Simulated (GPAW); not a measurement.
# CdSe (Cadmoselite) (P6_3mc) in GPAW: further runs

The runs below take CdSe (Cadmoselite) through single point, relaxation of cell and atoms, electron localisation function, with PBE, BP86, LDA.

All numbers are computed with GPAW 26.7.0; they aren't measurements. Logs are shortened: lines on timing, memory, paths and dates and some standing lists are left out, and cuts for length are marked. The log counts tension as positive stress, the text compression.

**The experiment to reproduce.**

From a printed reference work, data compilation, for a bulk crystal of CdSe at 2 K: band gap 1.841 eV.

The results are compared with them further down.

## 1. The crystal as given

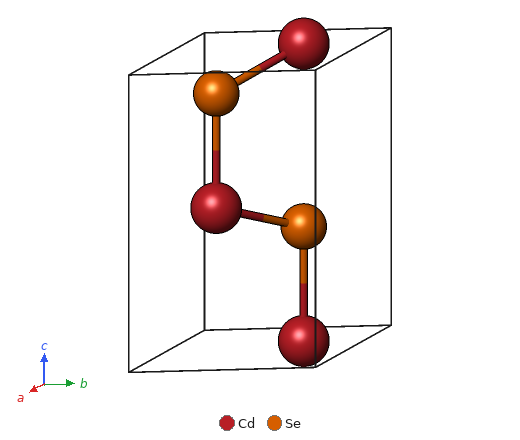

The structure, seen slightly off an axis (cadmium red, selenium orange).

## 2. Single point, PBE

run.py reads:

```python
from ase.dft.bandgap import bandgap
from ase.io import read, write
from ase.units import GPa
from gpaw import GPAW, PW

atoms = read('CdSe.xyz')

calc = GPAW(mode=PW(250),
            xc='PBE',
            kpts={'size': (5, 5, 3), 'gamma': True},
            occupations={'name': 'fermi-dirac', 'width': 0.05},
            nbands=31,
            convergence={'density': 1e-05, 'energy': 1e-05},
            maxiter=60,
            txt='gpaw.txt')
atoms.calc = calc
energy = atoms.get_potential_energy()
forces = atoms.get_forces()
stress = atoms.get_stress()
calc.write('gs.gpw')
write('result.traj', atoms)
print(f'Energy: {energy:.6f} eV')
print('Forces (eV/A):')
print(forces.round(4))
print('Stress (GPa):', (stress / GPa).round(3))
print('Fermi level:', round(calc.get_fermi_level(), 4), 'eV')
print(f'Gap: {bandgap(calc)[0]:.4f} eV, direct: {bandgap(calc, direct=True)[0]:.4f} eV')
```

CdSe.xyz reads:

```xyz
4
Lattice="4.3000000000 0.0000000000 0.0000000000 -2.1500000000 3.7239092363 0.0000000000 0.0000000000 0.0000000000 7.0200000000" Properties=species:S:1:pos:R:3 pbc="T T T"
Cd     2.1500000002      1.2413030786      3.5100000000
Cd    -0.0000000002      2.4826061577      0.0000000000
Se     2.1500000002      1.2413030786      6.2127000000
Se    -0.0000000002      2.4826061577      2.7027000000
```

Potentials or basis: GPAW PAW data sets (gpaw-data 1.2.1), pw.

Started as:

```sh
$ OMP_NUM_THREADS=1 python run.py
```

gpaw.txt:

```text
__  _  _
 | _ |_)|_||  |
 |__||  | ||/\| - 26.7.0

Input parameters:
  mode=PW(ecut=250.0),
  convergence={'density': 1e-05, 'energy': 1e-05},
  kpts=MonkhorstPack(size=(5, 5, 3), gamma=True),
  maxiter=60,
  nbands=31,
  occupations=Occupations(name='fermi-dirac', width=0.05),
  xc=XC(name='PBE')

Diagonalizing LCAO Hamiltonian
Converting LCAO to pw mode

            Se

        Se  Cd

        Cd

Atoms  # Å, Bohr magnetons
|   | symbol |         x |        y |        z |    initial magnetic moments |
|---|--------|-----------|----------|----------|-----------------------------|
| 0 |     Cd |  2.150000 | 1.241303 | 3.510000 | ( 0.0000,  0.0000,  0.0000) |
| 1 |     Cd | -0.000000 | 2.482606 | 0.000000 | ( 0.0000,  0.0000,  0.0000) |
| 2 |     Se |  2.150000 | 1.241303 | 6.212700 | ( 0.0000,  0.0000,  0.0000) |
| 3 |     Se | -0.000000 | 2.482606 | 2.702700 | ( 0.0000,  0.0000,  0.0000) |

Unit cell  # Å
| periodic |         x |        y |        z |  lengths |     angles |
|----------|-----------|----------|----------|----------|------------|
|      yes |  4.300000 | 0.000000 | 0.000000 | 4.300000 |  90.000000 |
|      yes | -2.150000 | 3.723909 | 0.000000 | 4.300000 |  90.000000 |
|      yes |  0.000000 | 0.000000 | 7.020000 | 7.020000 | 120.000000 |

Number of symmetries: 6
Symmetry operations  # r_c * U_cc + t_c -> r_c
|   | kind |            matrix            |
|---|------|------------------------------|
| 0 |  σ   |  1, 1, 0,  0,-1, 0,  0, 0, 1 |
| 1 |  E   |  1, 0, 0,  0, 1, 0,  0, 0, 1 |
| 2 |  C3  |  0, 1, 0, -1,-1, 0,  0, 0, 1 |
| 3 |  σ   |  0,-1, 0, -1, 0, 0,  0, 0, 1 |
| 4 |  σ   | -1, 0, 0,  1, 1, 0,  0, 0, 1 |
| 5 |  C3  | -1,-1, 0,  1, 0, 0,  0, 0, 1 |

BZ-sampling:
  Number of BZ points: 75
  Number of IBZ points: 12

  Monkhorst-Pack size: [5, 5, 3]
  Monkhorst-Pack shift: [0, 0, 0]

K-points  # in reciprocal-cell coordinates
|     |                                coordinates |     weight |
|-----|--------------------------------------------|------------|
|   0 | (  0.00000000,   0.00000000,   0.00000000) | 0.01333333 |
|   1 | (  0.00000000,   0.00000000,   0.33333333) | 0.02666667 |
|   2 | (  0.20000000,   0.00000000,  -0.33333333) | 0.08000000 |
|   3 | (  0.20000000,   0.00000000,   0.00000000) | 0.08000000 |
|   4 | (  0.20000000,   0.00000000,   0.33333333) | 0.08000000 |
|   5 | (  0.40000000,  -0.20000000,   0.00000000) | 0.08000000 |
|   6 | (  0.40000000,  -0.20000000,   0.33333333) | 0.16000000 |
|   7 | (  0.40000000,   0.00000000,  -0.33333333) | 0.08000000 |
|   8 | (  0.40000000,   0.00000000,   0.00000000) | 0.08000000 |
|   9 | (  0.40000000,   0.00000000,   0.33333333) | 0.08000000 |
| ... |                                            |            |
|  11 | (  0.40000000,   0.40000000,   0.33333333) | 0.16000000 |

Plane wave coefficients: 1032
Cutoff: 250.0 eV

Spin-components: 1 (collinear spins)
Bands:           31
Projectors:      22
Spin-degeneracy: 2
Datatype:        complex128

Parallelization:
  kpt:    1
  domain: 1
  band:   1

Density:
  Valence electrons: 36.0
  Components: 1
  Grid points: [16 16 27]
  Charge: 0.0  # |e|

Potential:
  Grid points: [16 16 27]

species:
  Cd:
    name:    Cadmium
    Z:       48.0
    valence: 12
    core:    36
    charge:  0.0  # [|e|]
    compensation charges:
      type: gauss
      rc: 0.38  # [Å]
      lmax: 2
    cutoffs:
      filter: 2.12  # [Å]
      core: 2.62  # [Å]
    projectors
    | kind |    occ | energy [eV] | rcut [Å] |
    |------|--------|-------------|----------|
    |   5s |  2.000 |      -5.655 |    1.191 |
    |   5p |  0.000 |      -1.186 |    1.228 |
    |   4d | 10.000 |     -11.739 |    1.164 |
    |    s |        |      21.556 |    1.191 |
    |    p |        |      26.026 |    1.228 |
    |    d |        |      15.473 |    1.164 |

    Using partial waves for Cd as LCAO basis

  Se:
    name:    Selenium
    Z:       34.0
    valence: 6
    core:    28
    charge:  0.0  # [|e|]
    compensation charges:
      type: gauss
      rc: 0.27  # [Å]
      lmax: 2
    cutoffs:
      filter: 1.77  # [Å]
      core: 2.67  # [Å]
    projectors
    | kind |    occ | energy [eV] | rcut [Å] |
    |------|--------|-------------|----------|
    |   4s |  2.000 |     -17.277 |    0.847 |
    |   4p |  4.000 |      -6.512 |    1.005 |
    |    s |        |       9.935 |    0.847 |
    |    p |        |      20.699 |    1.005 |
    |    d |        |       0.000 |    0.847 |

    Using partial waves for Se as LCAO basis

Reference energy: -436553.300934  # eV

eigensolver:
  PPCG
  Converge bands: occupied
  niter=2

density mixing:
  MSR1-Mixer
  Pratt-step length: 0.05
  Maximum mixing coefficient: 0.75
  Old densities: 10
  SVD Regularization: 0.005
  Good broyden scale: 1.0
  Trust region scale: 1.0
  Backstep threshold: 4.0
  History deletion threshold: 6.0
  Fourier metric: weight=20.0, sigma=0.015

occupation numbers:
  Fermi-Dirac:
    width: 0.0500  # eV

poisson solver:
  ecut: 2000.0  # eV

xc functional:
  name: PBE with 2 nearest neighbor stencil

convergence criteria:
- Maximum integral of absolute [dens]ity change: 1e-05 electrons / valence electron
- Maximum [total energy] change in last 3 cyles: 1e-05 eV / valence electron
- Maximum integral of absolute [eigenst]ate change: 4e-08 eV^2 / valence electron
maximum number of iterations: 60

SCF iterations
|iter     | |      energy | eigst |  dens |
|---------|-|-------------|-------|-------|
|iter:   1| |  -10.887500 | -0.46 |       |
|iter:   2| |  -10.732456 | -2.64 | -1.16 |
|iter:   3| |  -10.153430 | -1.74 | -1.20 |
|iter:   4| |  -10.150726 | -3.61 | -1.81 |
|iter:   5| |  -10.149949 | -4.15 | -2.29 |
|iter:   6| |  -10.150026 | -5.40 | -2.93 |
|iter:   7| |  -10.150035c| -6.67 | -3.45 |
|iter:   8| |  -10.150035c| -7.52c| -4.38 |
|iter:   9| |  -10.150035c| -7.71c| -4.68 |
|iter:  10| |  -10.150035c| -8.20c| -5.12c|

Converged in 10 steps
Energy contributions relative to reference atoms: (reference = -436553.300934)

Energy contributions:
  Kinetic:          59.309064
  Coulomb:         -54.797406
  Zero:              1.279976
  External:          0.000000
  Xc:              -15.941645
  Entropy:          -0.000048
  Spinorbit:         0.000000
  ----------------------------
  Free energy:     -10.150059
  Extrapolated:    -10.150035

dipole moment: (0.000035, -0.000007, -18.185060)  # |e|*Ang

Fermi level: 4.011
Eigenvalues  # (at kpt = [0.000, 0.000, 0.000])
| band index |      eig [eV] | occ [0-2] |
|------------|---------------|-----------|
|          0 |        -8.957 |     2.000 |
|        ... |               |           |
|         10 |        -3.762 |     2.000 |
|         11 |        -3.478 |     2.000 |
|         12 |        -0.623 |     2.000 |
|         13 |         2.927 |     2.000 |
|         14 |         2.927 |     2.000 |
|         15 |         3.640 |     1.999 |
|         16 |         3.656 |     1.998 |
|         17 |         3.656 |     1.998 |
|         18 |         4.315 |     0.005 |
|         19 |         5.732 |     0.000 |
|         20 |         9.499 |     0.000 |
|         21 |         9.499 |     0.000 |
|         22 |         9.750 |     0.000 |
|         23 |        10.619 |     0.000 |
|         24 |        10.619 |     0.000 |
|         25 |        11.343 |     0.000 |
|        ... |               |           |
|         30 |        14.663 |     0.000 |

Gap: 0.659 eV
Transition (v -> c):
  (s=0, k=0, n=17, [0.00, 0.00, 0.00]) -> (s=0, k=0, n=18, [0.00, 0.00, 0.00])
No difference between direct/indirect transitions

Forces  # eV/Ang
|        x |        y |        z |
|----------|----------|----------|
|  0.00000 |  0.00000 |  0.28341 |  # Cd   0
| -0.00000 | -0.00000 |  0.28222 |  # Cd   1
|  0.00000 |  0.00000 | -0.28242 |  # Se   2
|  0.00000 |  0.00000 | -0.28317 |  # Se   3

Stress tensor  # eV/Ang^3
|         x |         y |         z |
|-----------|-----------|-----------|
| -0.018631 |  0.000000 |  0.000000 |
|  0.000000 | -0.018631 |  0.000000 |
|  0.000000 |  0.000000 | -0.005570 |

# Writing to gs.gpw (mode='')
```

It took 7.3 s on 1 thread of Arm Neoverse V2, shared host; peak memory 0.14 GiB.

These settings aren't checked as converged: the numbers below hold their error.

Results:

```yaml
Free_energy: -10.1501 eV
Pressure: 2.3 GPa
Largest_force: 0.283 eV/Å
Band_gap_on_the_k_mesh: 0.66 eV, direct
```

Caveat: the cutoff is short for stress and forces, so pressures can be off by a GPa or more.

[end of part 1 of 2]
